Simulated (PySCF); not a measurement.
**GeCl2 (SMILES Cl[Ge]Cl): B2PLYP/aug-cc-pVDZ**

Aim: the energy change on altering one bond length of GeCl2 at B2PLYP/aug-cc-pVDZ, from 2 runs. The job is set up through a Python script.

Program for the calculation: PySCF 2.14.0.

2 further runs of the same task are left out: 2 set aside as unsound or not needed.

**What is known from experiment.**

The values below come from reference works and concern the single bent molecule, in the gas except where a matrix is named.

Gas electron diffraction gives a Ge–Cl bond length of 2.183 Å and a Cl–Ge–Cl angle of 100.3° [2]. Both are thermal averages. Vibrational averaging makes the diffraction distance longer than the equilibrium distance r_e, by roughly 0.01 Å here, so it does not allow a direct test of r_e at the level of thousandths of an ångström.

For the ¹A₁ ground state in the gas, the symmetric stretch ν₁ is 391 cm⁻¹ and the bend ν₂ is 159 cm⁻¹ [3]. Raman spectra of the molecule isolated in solid N₂ at 5 K give ν₁ = 390 cm⁻¹ and ν₃ = 362 cm⁻¹ [4]. The ν₃ value thus belongs to a molecule perturbed by its host and is a looser guide to the free one.

The origin T₀₀ of the transition from ¹A₁ to the triplet ³B₁ lies at 22315.0 cm⁻¹ [3]. It connects vibrational ground levels, so its counterpart is an adiabatic singlet–triplet separation with zero-point energies included, not a vertical excitation.

The enthalpy of formation of the gas from the elements at 298 K is −171 ± 5 kJ/mol [1], which allows a check on energies only to within that margin.

Sources

[1] a printed reference work, on enthalpies of formation of free radicals
[2] a printed reference work, on gas-phase molecular structures, bond lengths and angles
[3] a printed reference work, on spectroscopy of triatomic heavy carbene analogs
[4] a printed reference work, on Raman vibrational frequencies of matrix-isolated small molecules

This is context; the session makes no direct comparison.

## (1) Starting point

The species is GeCl2 (3 atoms), meant as a singlet with charge 0. SMILES: `Cl[Ge]Cl`. Geometry: relaxed at PBE0-D4/def2-TZVP.

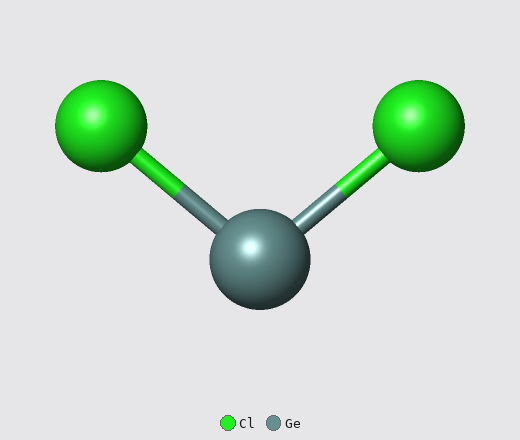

Viewed from a chosen angle; chlorine green, germanium teal.

## (2) The energy at B2PLYP/aug-cc-pVDZ

run.py reads:

```python
from pyscf import gto, dft, mp

system = gto.M(
    atom='''
Cl      -0.065420      -1.681680       0.422740
Ge      -0.421210       0.067170      -0.832020
Cl       0.486630       1.614500       0.409270
''',
    basis='aug-cc-pvdz',
    max_memory=1860,
    charge=0,
    verbose=3,
)

calc0 = dft.RKS(system, xc='0.53*HF + 0.47*B88, 0.73*LYP')
calc0.grids.level = 5
calc0.conv_tol = 1e-10
calc0.kernel()
if not calc0.converged:
    calc0 = calc0.newton().run(calc0.mo_coeff, calc0.mo_occ)

pt = mp.MP2(calc0, frozen=19).run()
e_tot = calc0.e_tot + 0.27 * pt.e_corr
print('PT2 part  %.8f' % (0.27 * pt.e_corr))
print(f'total energy: {e_tot:.8f} hartree')
```

The run is started by

```bash
$ OMP_NUM_THREADS=1 python run.py
```

The log of the run:

```text
converged SCF energy = -2996.65485901669
E(RMP2) = -2997.13868744441  E_corr = -0.48382842772262
E(SCS-RMP2) = -2997.1196035073  E_corr = -0.464744490610067
PT2 part  -0.13063368
total energy: -2996.78549269 hartree
```

Wall time 24 s (1 thread of AMD EPYC (Zen 3), shared host); peak memory 0.46 GiB.

## (3) The distorted shape, same level

input.py reads:

```python
from pyscf import gto, dft, mp

molecule = gto.Mole()
molecule.atom = '''
Cl     0.414243    -5.821757     2.695759
Ge    -0.795972     0.126933    -1.572290
Cl     0.919597     3.050963     0.773408
'''
molecule.verbose = 4
molecule.unit = 'bohr'
molecule.max_memory = 1860
molecule.basis = 'aug-cc-pvdz'
molecule.spin = 0
molecule.build()

myscf = dft.RKS(molecule, xc='0.53*HF + 0.47*B88, 0.73*LYP')
myscf.conv_tol = 1e-10
myscf.grids.level = 5
myscf.kernel()
if not myscf.converged:
    myscf = myscf.newton().run(myscf.mo_coeff, myscf.mo_occ)

pt = mp.MP2(myscf, frozen=19).run()
energy = myscf.e_tot + 0.27 * pt.e_corr
print('PT2 part  %.8f' % (0.27 * pt.e_corr))
print('E = %.10f Eh' % energy)
```

The run is started by

```bash
$ OMP_NUM_THREADS=1 python input.py
```

The log of the run:

```text
PySCF version 2.14.0

[INPUT] num. atoms = 3
[INPUT] num. electrons = 66
[INPUT] charge = 0
[INPUT] spin (= nelec alpha-beta = 2S) = 0
[INPUT] symmetry False subgroup None
[INPUT] Mole.unit = bohr
[INPUT] Symbol           X                Y                Z      unit          X                Y                Z       unit  Magmom
[INPUT]  1 Cl     0.219207955383  -3.080741131914   1.426534228932 AA    0.414243000000  -5.821757000000   2.695759000000 Bohr   0.0
[INPUT]  2 Ge    -0.421210242930   0.067170050914  -0.832020036957 AA   -0.795972000000   0.126933000000  -1.572290000000 Bohr   0.0
[INPUT]  3 Cl     0.486629775630   1.614500090960   0.409269888343 AA    0.919597000000   3.050963000000   0.773408000000 Bohr   0.0

nuclear repulsion = 237.048891015312
number of shells = 25
number of NR pGTOs = 186
number of NR cGTOs = 90
basis = aug-cc-pvdz
ecp = {}

******** <class 'pyscf.dft.rks.RKS'> ********
method = RKS
initial guess = minao
damping factor = 0
level_shift factor = 0
DIIS = <class 'pyscf.scf.diis.CDIIS'>
diis_start_cycle = 1
diis_space = 8
diis_damp = 0
SCF conv_tol = 1e-10
SCF conv_tol_grad = None
SCF max_cycles = 50
direct_scf = True
direct_scf_tol = 1e-13
XC library pyscf.dft.libxc version 7.0.0
    S. Lehtola, C. Steigemann, M. J.T. Oliveira, and M. A.L. Marques.,  SoftwareX 7, 1–5 (2018)
XC functionals = 0.53*HF + 0.47*B88, 0.73*LYP
    A. D. Becke.,  Phys. Rev. A 38, 3098 (1988)
    C. Lee, W. Yang, and R. G. Parr.,  Phys. Rev. B 37, 785 (1988)
    B. Miehlich, A. Savin, H. Stoll, and H. Preuss.,  Chem. Phys. Lett. 157, 200 (1989)
radial grids:
    Treutler-Ahlrichs [JCP 102, 346 (1995); DOI:10.1063/1.469408] (M4) radial grids

becke partition: Becke, JCP 88, 2547 (1988); DOI:10.1063/1.454033
pruning grids: <function nwchem_prune>
grids dens level: 5
symmetrized grids: False
atomic radii adjust function: <function treutler_atomic_radii_adjust>
small_rho_cutoff = 0
Set gradient conv threshold to 1e-05
Initial guess from minao.
tot grids = 130832
init E= -2995.75860100214
  HOMO = -0.341094130677837  LUMO = -0.0870464061087695  gap/eV = 6.91299
cycle= 1 E= -2996.39652253123  delta_E= -0.638  |g|= 0.529  |ddm|= 1.11
  HOMO = -0.126258660984962  LUMO = -0.123764326915947  gap/eV = 0.06787
cycle= 2 E= -2992.80373485387  delta_E= 3.59  |g|= 1.87  |ddm|= 2.84
  HOMO = -0.328509360401707  LUMO = -0.130661113068918  gap/eV = 5.38373
cycle= 3 E= -2996.47725299476  delta_E= -3.67  |g|= 0.317  |ddm|= 2.73
  HOMO = -0.258280767068846  LUMO = -0.14736956889844  gap/eV = 3.01805
cycle= 4 E= -2996.51366679319  delta_E= -0.0364  |g|= 0.15  |ddm|= 0.311
  HOMO = -0.22932991042496  LUMO = -0.178156573079471  gap/eV = 1.39250
cycle= 5 E= -2996.53195988224  delta_E= -0.0183  |g|= 0.104  |ddm|= 0.505
  HOMO = -0.261498420957828  LUMO = -0.160739078736669  gap/eV = 2.74180
cycle= 6 E= -2996.53618350209  delta_E= -0.00422  |g|= 0.0115  |ddm|= 0.13
  HOMO = -0.268999654942693  LUMO = -0.154412349737386  gap/eV = 3.11808
cycle= 7 E= -2996.53650767987  delta_E= -0.000324  |g|= 0.00488  |ddm|= 0.0492
  HOMO = -0.270274397957888  LUMO = -0.152215199743244  gap/eV = 3.21255
cycle= 8 E= -2996.53658884139  delta_E= -8.12e-05  |g|= 0.00238  |ddm|= 0.03
  HOMO = -0.269773268106144  LUMO = -0.152077462929784  gap/eV = 3.20267
cycle= 9 E= -2996.5366050864  delta_E= -1.62e-05  |g|= 0.000791  |ddm|= 0.0127
  HOMO = -0.269577979426556  LUMO = -0.151963700157939  gap/eV = 3.20045
cycle= 10 E= -2996.53660969225  delta_E= -4.61e-06  |g|= 0.00069  |ddm|= 0.00951
  HOMO = -0.269674632116284  LUMO = -0.151896728767311  gap/eV = 3.20490
cycle= 11 E= -2996.536610257  delta_E= -5.65e-07  |g|= 9.39e-05  |ddm|= 0.00259
  HOMO = -0.269685326980922  LUMO = -0.151869149371762  gap/eV = 3.20594
cycle= 12 E= -2996.53661028898  delta_E= -3.2e-08  |g|= 3.65e-05  |ddm|= 0.000835
  HOMO = -0.269677660562027  LUMO = -0.151876485892771  gap/eV = 3.20553
cycle= 13 E= -2996.5366102903  delta_E= -1.31e-09  |g|= 6.72e-06  |ddm|= 0.00017
  HOMO = -0.269676298761484  LUMO = -0.151877442419736  gap/eV = 3.20547
cycle= 14 E= -2996.53661029041  delta_E= -1.12e-10  |g|= 3.02e-06  |ddm|= 3.73e-05
  HOMO = -0.26967656985599  LUMO = -0.151877339884684  gap/eV = 3.20548
cycle= 15 E= -2996.53661029045  delta_E= -4.05e-11  |g|= 1.61e-06  |ddm|= 1.9e-05
  HOMO = -0.269676669592173  LUMO = -0.151877148126253  gap/eV = 3.20549
Extra cycle  E= -2996.53661029044  delta_E= 7.28e-12  |g|= 1.31e-06  |ddm|= 9.18e-06
converged SCF energy = -2996.53661029044

******** <class 'pyscf.mp.mp2.RMP2'> ********
nocc = 14, nmo = 71
frozen orbitals 19
E(RMP2) = -2997.04201223768  E_corr = -0.505401947236684
E(SCS-RMP2) = -2997.0281605591  E_corr = -0.491550268654649
E_corr(same-spin) = -0.132613924649276
E_corr(oppo-spin) = -0.372788022587408
PT2 part  -0.13645853
E = -2996.6730688162 Eh
```

It took 31 s on 1 thread of AMD EPYC (Zen 3), shared host; peak memory 0.46 GiB.

## (4) Outcome

Level: B2PLYP/aug-cc-pVDZ, 19 core orbitals frozen.

```
                                                           quantity           value
                                          first shape: total energy  -2996.78549 Eh
                              first shape: dipole moment (SCF part)          2.17 D
                     first shape: HOMO energy (SCF part's orbitals)        -9.09 eV
                     first shape: LUMO energy (SCF part's orbitals)        -2.07 eV
                   first shape: HOMO–LUMO gap (SCF part's orbitals)         7.03 eV
                                      distorted shape: total energy  -2996.67307 Eh
                          distorted shape: dipole moment (SCF part)         11.48 D
                 distorted shape: HOMO energy (SCF part's orbitals)        -7.34 eV
                 distorted shape: LUMO energy (SCF part's orbitals)        -4.13 eV
               distorted shape: HOMO–LUMO gap (SCF part's orbitals)         3.21 eV
energy change with the Cl1–Ge2 bond stretched from 2.182 to 3.927 Å        3.059 eV
```

**Reading.** One bond (distorted shape) is far stretched, which a spin-restricted single reference describes badly; perturbation theory on it can break down and give far too much correlation. With the Cl1–Ge2 bond stretched from 2.182 to 3.927 Å the energy rises by 3.06 eV (71 kcal/mol). The first shape isn't relaxed at this level, so the change isn't measured from a minimum. A restricted reference can't describe the breaking bond well at this length.
